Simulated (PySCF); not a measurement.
# doublet [Br2]+ at 6 levels

Aim: a comparison of 6 runs (U-r2SCAN/aug-cc-pVTZ, U-revPBE/aug-cc-pVTZ, U-wB97M-V/aug-cc-pVTZ, U-wB97X/aug-cc-pVTZ, UM06-2X/aug-cc-pVTZ, UM06-L/aug-cc-pVTZ) of doublet [Br2]+. Input form: a Python script.

Program for the calculation: PySCF 2.14.0.

3 further runs of the same task are left out: 3 set aside as unsound or not needed.

**What is known from experiment.**

Measured properties of the free Br₂ molecule

All values concern gaseous Br₂, and all except those from [15] are compiled in reference works. The equilibrium bond length of the ground state, from molecular spectroscopy, is 228.10 pm [2]. The rotational constants are Bₑ = 0.082107 cm⁻¹ and B₀ = 0.081948 cm⁻¹ [6]. For ⁷⁹Br₂ the harmonic wavenumber ωₑ is 325.321 cm⁻¹ from molecular spectroscopy [2] and 325.26 ± 0.1 cm⁻¹ from resonance Raman scattering of the gas [7]. Another compiled harmonic value is 323.2 cm⁻¹ [8]. The isotopologue matters at this level, since ωₑ of ⁷⁹Br⁸¹Br lies about 2 cm⁻¹ below that of ⁷⁹Br₂.

The spectroscopic dissociation energy D₀ is 1.9707 eV [2]. Spin-orbit coupling stabilises the separated atoms more than the molecule and lowers this energy by roughly 0.3 eV, which is decisive for a calculation that omits it; zero-point motion takes off a further 0.02 eV. At 298 K the bond dissociation energy is given as 46.1 kcal/mol [1] and 193 kJ/mol [3], which agree after conversion.

The formation enthalpy of the gas is 30.91 kJ/mol at 298 K, relative to liquid bromine [4], and 10.922 ± 0.03 kcal/mol at 0 K [5], where the stable element is solid. Both therefore include the cohesion of a condensed phase.

The first ionisation potential is 10.52 eV [12], and the average dipole polarizability is 7.02 × 10⁻²⁴ cm³ [11].

Two Rydberg states were reached from the ground state by (2+1) REMPI in a supersonic jet in helium, at a rotational temperature of about 25 K. The v = 1 level of [²Π₁/₂]c 5d; 0g⁺ was excited at a two-photon energy of about 81405 cm⁻¹ [15]. For the v = 2 level of [²Π₃/₂]c 6d; 0g⁺ the one-photon energy was 40666.5 cm⁻¹ [15], and the transition takes two such photons. These are energies of single vibronic levels, not vertical excitation energies.

Two other bond lengths are 2.284 Å [10] and an average length of 2.286 Å [9]; the equilibrium length above is the one to compare with a calculated energy minimum.

The electron affinity is less certain. It is given as 2.6 eV [14] and 2.53 eV [13], the latter an older value that later measurements place slightly lower.

An absorption maximum of 483 nm is given for ⁷⁹Br₂ [7]. It belongs to the ³Π(0u⁺) component and is not the maximum of the visible band as a whole, which lies near 415 nm.

Sources

[1] a printed reference work, on bond dissociation energies of gaseous molecules
[2] a printed reference work, on vibration-rotation spectra and constants of diatomic molecules
[3] a printed reference work, on chemical bond energies of small molecules
[4] a printed reference work, on standard thermodynamic data and third law
[5] a printed reference work, on enthalpies of formation of small gas molecules
[6] a printed reference work, on rotational constants and moments of inertia of molecules
[7] a printed reference work, on resonance Raman spectroscopy of diatomic species
[8] a printed reference work, on vibrational spectra and constants of diatomic molecules
[9] a printed reference work, on bond lengths and bond energies of small molecules
[10] a printed reference work, on preparation and properties of halogen fluorides
[11] a printed reference work, on average electric dipole polarizabilities of molecules
[12] a printed reference work, on ionic radii, ionisation potentials and electron affinities
[13] a printed reference work, on electron affinities and ionization energies of molecules
[14] a printed reference work, on molecular dipole moments, polarizabilities and electron affinities
[15] "Predissociation Dynamics of Br2 in the [2Π1/2]c5d; 0g+ and [2Π3/2]c6d; 0g+ Rydberg States by Velocity Map Imaging Study" (2022, doi:10.1021/acsomega.2c02921)

The runs below aren't set against these values.

## (1) Starting point

[Br2]+: 2 atoms, total charge +1, spin state doublet. SMILES of the parent species: `BrBr`. Geometry: relaxed at PBE0-D4/def2-TZVP. That shape belongs to the parent species and isn't relaxed for this state.

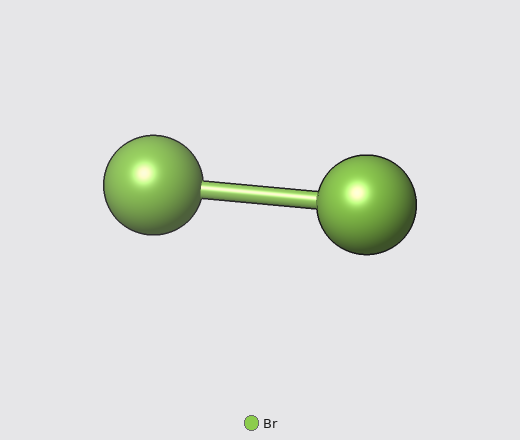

Viewed from a chosen angle; bromine green.

## (2) A single-point energy at U-r2SCAN/aug-cc-pVTZ (run 1)

calc.py reads:

```python
from pyscf import gto, dft

system = gto.Mole()
system.atom = '''
Br     1.838666    -0.614898     0.942066
Br    -1.838666     0.614898    -0.942066
'''
system.basis = 'aug-cc-pvtz'
system.max_memory = 1860
system.verbose = 4
system.unit = 'bohr'
system.spin = 1
system.charge = 1
system.build()

mf = dft.UKS(system, xc='r2scan')
mf.grids.level = 5
mf.conv_tol = 1e-10
mf.kernel()
if not mf.converged:
    mf = mf.newton().run(mf.mo_coeff, mf.mo_occ)

e_final = mf.e_tot
print(f'total energy: {e_final:.8f} hartree')
```

Started as:

```sh
OMP_NUM_THREADS=1 python calc.py
```

Output:

```text
PySCF version 2.14.0

[... 53 lines left out ...]
WARN: beta  nocc = 34  HOMO -0.274640662725803 >= LUMO -0.274640251726518
[... 1 line left out ...]
WARN: HOMO -0.274640251726519 >= LUMO -0.274640251726518
[... 38 lines left out ...]
converged SCF energy = -5147.97721940056  <S^2> = 0.75381338  2S+1 = 2.0038098
total energy: -5147.97721940 hartree
```

Run time: 37 s. Hardware: 1 thread of Arm Neoverse V2, shared host; peak memory 0.68 GiB.

## (3) A single-point energy at U-revPBE/aug-cc-pVTZ (run 2)

job.py reads:

```python
from pyscf import gto, dft

mol = gto.Mole()
mol.atom = '''
Br     1.838666    -0.614898     0.942066
Br    -1.838666     0.614898    -0.942066
'''
mol.basis = 'aug-cc-pvtz'
mol.unit = 'bohr'
mol.charge = 1
mol.verbose = 3
mol.max_memory = 1860
mol.spin = 1
mol.build()

mf = dft.UKS(mol)
mf.xc = 'revpbe'
mf.conv_tol = 1e-10
mf.grids.level = 5
mf.kernel()
if not mf.converged:
    mf = mf.newton().run(mf.mo_coeff, mf.mo_occ)

e_tot = mf.e_tot
print('Final energy', e_tot)
```

Started as:

```sh
OMP_NUM_THREADS=1 python job.py
```

Output:

```text
WARN: HOMO -0.507742841842354 >= LUMO -0.507004798130051

WARN: HOMO -0.506138055799785 >= LUMO -0.505415520169159

WARN: HOMO -0.505119576279135 >= LUMO -0.5045596454783

WARN: HOMO -0.505758482503565 >= LUMO -0.504898830590669

converged SCF energy = -5147.58025832855  <S^2> = 0.75197131  2S+1 = 2.0019703
Final energy -5147.580258328554
```

Wall time 24 s (1 thread of Arm Neoverse V2, shared host); peak memory 0.63 GiB.

Runs 3 to 5 aren't shown in full; the table further down has their settings and results.

## (4) The energy at UM06-L/aug-cc-pVTZ (run 6)

run.py reads:

```python
from pyscf import gto, dft

mol = gto.M(
    atom='''
Br     1.838666    -0.614898     0.942066
Br    -1.838666     0.614898    -0.942066
''',
    unit='bohr',
    basis='aug-cc-pvtz',
    max_memory=1860,
    charge=1,
    verbose=4,
    spin=1,
)

mf = dft.UKS(mol, xc='m06-l')
mf.conv_tol = 1e-10
mf.grids.level = 5
mf.kernel()
if not mf.converged:
    mf = mf.newton().run(mf.mo_coeff, mf.mo_occ)

e_tot = mf.e_tot
print(f'total energy: {e_tot:.8f} hartree')
```

Started as:

```sh
OMP_NUM_THREADS=1 python run.py
```

Output:

```text
PySCF version 2.14.0

[... 50 lines left out ...]
WARN: beta  nocc = 34  HOMO -0.260877582757709 >= LUMO -0.260876438328955
[... 1 line left out ...]
WARN: HOMO -0.260876438328956 >= LUMO -0.260876438328955
[... 38 lines left out ...]
converged SCF energy = -5147.83098360012  <S^2> = 0.75505203  2S+1 = 2.0050457
total energy: -5147.83098360 hartree
```

It took 37 s on 1 thread of Arm Neoverse V2, shared host; peak memory 0.68 GiB.

## (5) Overview of the runs

```
run                  level  nlc grid   energy (Eh)  HOMO energy (eV)  LUMO energy (eV)   ⟨S²⟩  wall time
  1   U-r2SCAN/aug-cc-pVTZ         –  -5147.977219            -14.12            -13.81  0.754       37 s
  2   U-revPBE/aug-cc-pVTZ         –  -5147.580258            -13.78            -13.72  0.752       24 s
  3  U-wB97M-V/aug-cc-pVTZ         1  -5147.716104            -17.39            -11.02  0.755       80 s
  4    U-wB97X/aug-cc-pVTZ         –  -5148.058658            -17.49            -10.93  0.757       54 s
  5    UM06-2X/aug-cc-pVTZ         –  -5148.073994            -16.37            -12.28  0.755       39 s
  6     UM06-L/aug-cc-pVTZ         –  -5147.830984            -13.88            -13.40  0.755       37 s
```

## (6) What came out

| quantity | value |
| --- | --- |
| run 6: total energy | -5147.83098 Eh |
| run 6: HOMO energy (highest over α and β) | -13.88 eV |
| run 6: LUMO energy (lowest over α and β) | -13.40 eV |
| run 6: ⟨S²⟩ | 0.755 |

What this shows: Totals of different functionals can't be ranked against each other. All runs together took 4.5 min, the longest 80 s.
